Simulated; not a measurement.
# PbO2: one candidate structure

Aim: relax PbO2 from this start, structure reported for this formula (P4_2/mnm, No. 136), and see where it ends.

Computed with an electronic-structure code (DFT PBE, scalar-relativistic, plane waves, PAW, unless a step's input says otherwise).

1 further run of the same task is left out (it didn't finish).

**Experimental background.**

Reference works give two Pb–O bonds of 2.154 Å and four of 2.167 Å in the bulk crystal [2]. An older compiled distance of 2.16 Å [1] does not separate the two kinds. The compiled molar volume is 25.02 cm³ per mole of PbO₂ [3], which corresponds to a density of about 9.6 g/cm³. The compiled density of 9.64 g/cm³ [4] lies close to this; an older handbook figure of 9.375 g/cm³ at 298 K [5] is about 2% too low and is doubtful. Lead dioxide is commonly oxygen-deficient, so these compiled data can check a calculated structure but are not fine tests.

The core levels come from X-ray photoemission on electrodeposited films. On PVDF-coated carbon cloth, with the surface partly reduced to Pb(II), the fitted Pb(IV) 4f₇/₂ component lies at 136.71 eV and lattice O 1s at 528.7 eV, with C 1s set to 284.8 eV [6]. An SDS-modified film on titania nanotubes gives Pb 4f peaks at about 137.08 and 141.97 eV and lattice O 1s at 528.5 eV, with C 1s at 284.6 eV [7]. That paper interchanges the spin-orbit labels; the lower peak is 4f₇/₂.

On a common C 1s scale the O 1s energies coincide, but the Pb 4f₇/₂ energies differ by about 0.6 eV, perhaps because only the first study separates out a Pb(II) component. The 4f splitting of 4.89 eV [7] is independent of the energy reference and is the safest comparison; absolute binding energies also require core-hole relaxation in the calculation.

Sources

[1] a printed reference work, on interionic distances and crystal radii in ionic crystals
[2] a printed reference work, on interatomic distances in binary inorganic crystal structures
[3] a printed reference work, on High-pressure olivine to spinel transformations in oxides
[4] a printed reference work, on properties of lead minerals and lead oxides
[5] a printed reference work, on physical and thermodynamic data of inorganic compounds
[6] "Fabrication of PbO2/PVDF/CC Composite and Employment for the Removal of Methyl Orange" (2023, doi:10.3390/polym15061462)
[7] "Development of SDS-Modified PbO2 Anode Material Based on Ti3+ Self-Doping Black TiO2NTs Substrate as a Conductive Interlayer for Enhanced Electrocatalytic Oxidation of Methylene Blue" (2023, doi:10.3390/molecules28196993)

The runs below aren't set against these values.

**1. Starting point**

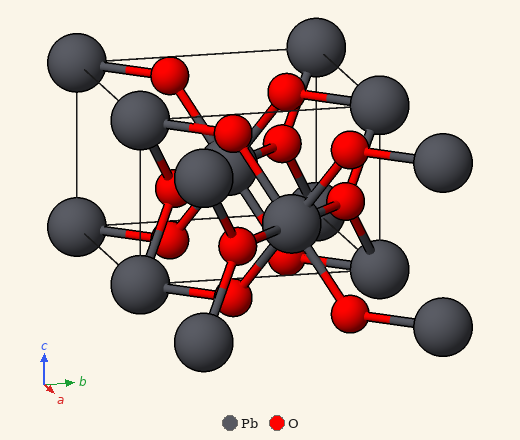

Start, viewed slightly off an axis; lead dark grey, oxygen red. 2×1×1 cells are drawn. Atoms on the faces are drawn again on the opposite ones.

Structure file:

```cif
data_structure
_symmetry_space_group_name_H-M 'P4_2/mnm'
_symmetry_Int_Tables_number 136
_cell_length_a 4.9578
_cell_length_b 4.9578
_cell_length_c 3.3878
_cell_angle_alpha 90.000
_cell_angle_beta 90.000
_cell_angle_gamma 90.000
_cell_volume 83.27
loop_
_atom_site_label
_atom_site_type_symbol
_atom_site_symmetry_multiplicity
_atom_site_Wyckoff_symbol
_atom_site_fract_x
_atom_site_fract_y
_atom_site_fract_z
_atom_site_occupancy
Pb1 Pb 2 a 0.00000 0.00000 0.00000 1
O1 O 4 f 0.30670 0.30670 0.00000 1
```

**2. A first look at the start**

File input.yaml:

```yaml
crystal:
  lattice:
    - [4.9578, 0.0, 0.0]
    - [0.0, 4.9578, 0.0]
    - [0.0, 0.0, 3.3878]
  atoms:
    - { symbol: Pb, position: [0.0, 0.0, 0.0] }
    - { symbol: Pb, position: [0.5, 0.5, 0.5] }
    - { symbol: O, position: [0.3067, 0.3067, 0.0] }
    - { symbol: O, position: [0.1933, 0.8067, 0.5] }
    - { symbol: O, position: [0.6933, 0.6933, 0.0] }
    - { symbol: O, position: [0.8067, 0.1933, 0.5] }
basis:
  ecutwfc: 420
kpoints:
  mp_grid: { grid: [4, 4, 6] }
hamiltonian:
  xc: pbe
scf:
  occupations: { method: gaussian, width: 0.1 }
  lower_state_search: "off"
output:
  forces: true
  stress: true
  eigenvalues: true
```

Run with:

```
> dft run input.yaml --threads 1 --pin off --max-ram 2560MiB --backend cpu --events-out ev --progress --plain --runs-dir out
```

The log of the run, shortened:

```text
[...]
SCF converged after 6 iterations
Free energy (F): -26077.323034 eV
[...]
E sigma→0 (E₀):  -26077.322505 eV
Entropy (-TS):   -0.001058 eV (-0.176 meV/atom)
Fermi energy:    8.214283 eV
[...]
--- Forces (eV/Å), atoms counted from 1 ---
  atom   1  Pb     0.00000000    -0.00000000     0.00000000
  atom   2  Pb    -0.00000000     0.00000000     0.00000000
  atom   3  O     -0.00595814    -0.00595814     0.00000000
  atom   4  O      0.00595814    -0.00595814     0.00000000
  atom   5  O      0.00595814     0.00595814     0.00000000
  atom   6  O     -0.00595814     0.00595814     0.00000000
[...]
--- Stress (GPa, compression-positive) ---
        8.274368       0.000000       0.000000
        0.000000       8.274368       0.000000
        0.000000       0.000000      10.275395
  P = ⅓ Tr σ = 8.9414 GPa (89.414 kbar)
--- Band table (eV; the first three rows and the last of 24) ---
[...]
```

Wall time 3.3 s (1 thread of Intel Xeon Platinum 8375C at 2.90GHz (Ice Lake), shared host); peak memory 0.41 GiB.

Read-out: pressure 8.9 GPa, largest force 0.01 eV/Å, gap on this mesh 0.18 eV. With stress or forces this large, a rough relaxation on a coarse mesh goes ahead of the careful one.

(Part 1 of 4 ends here.)
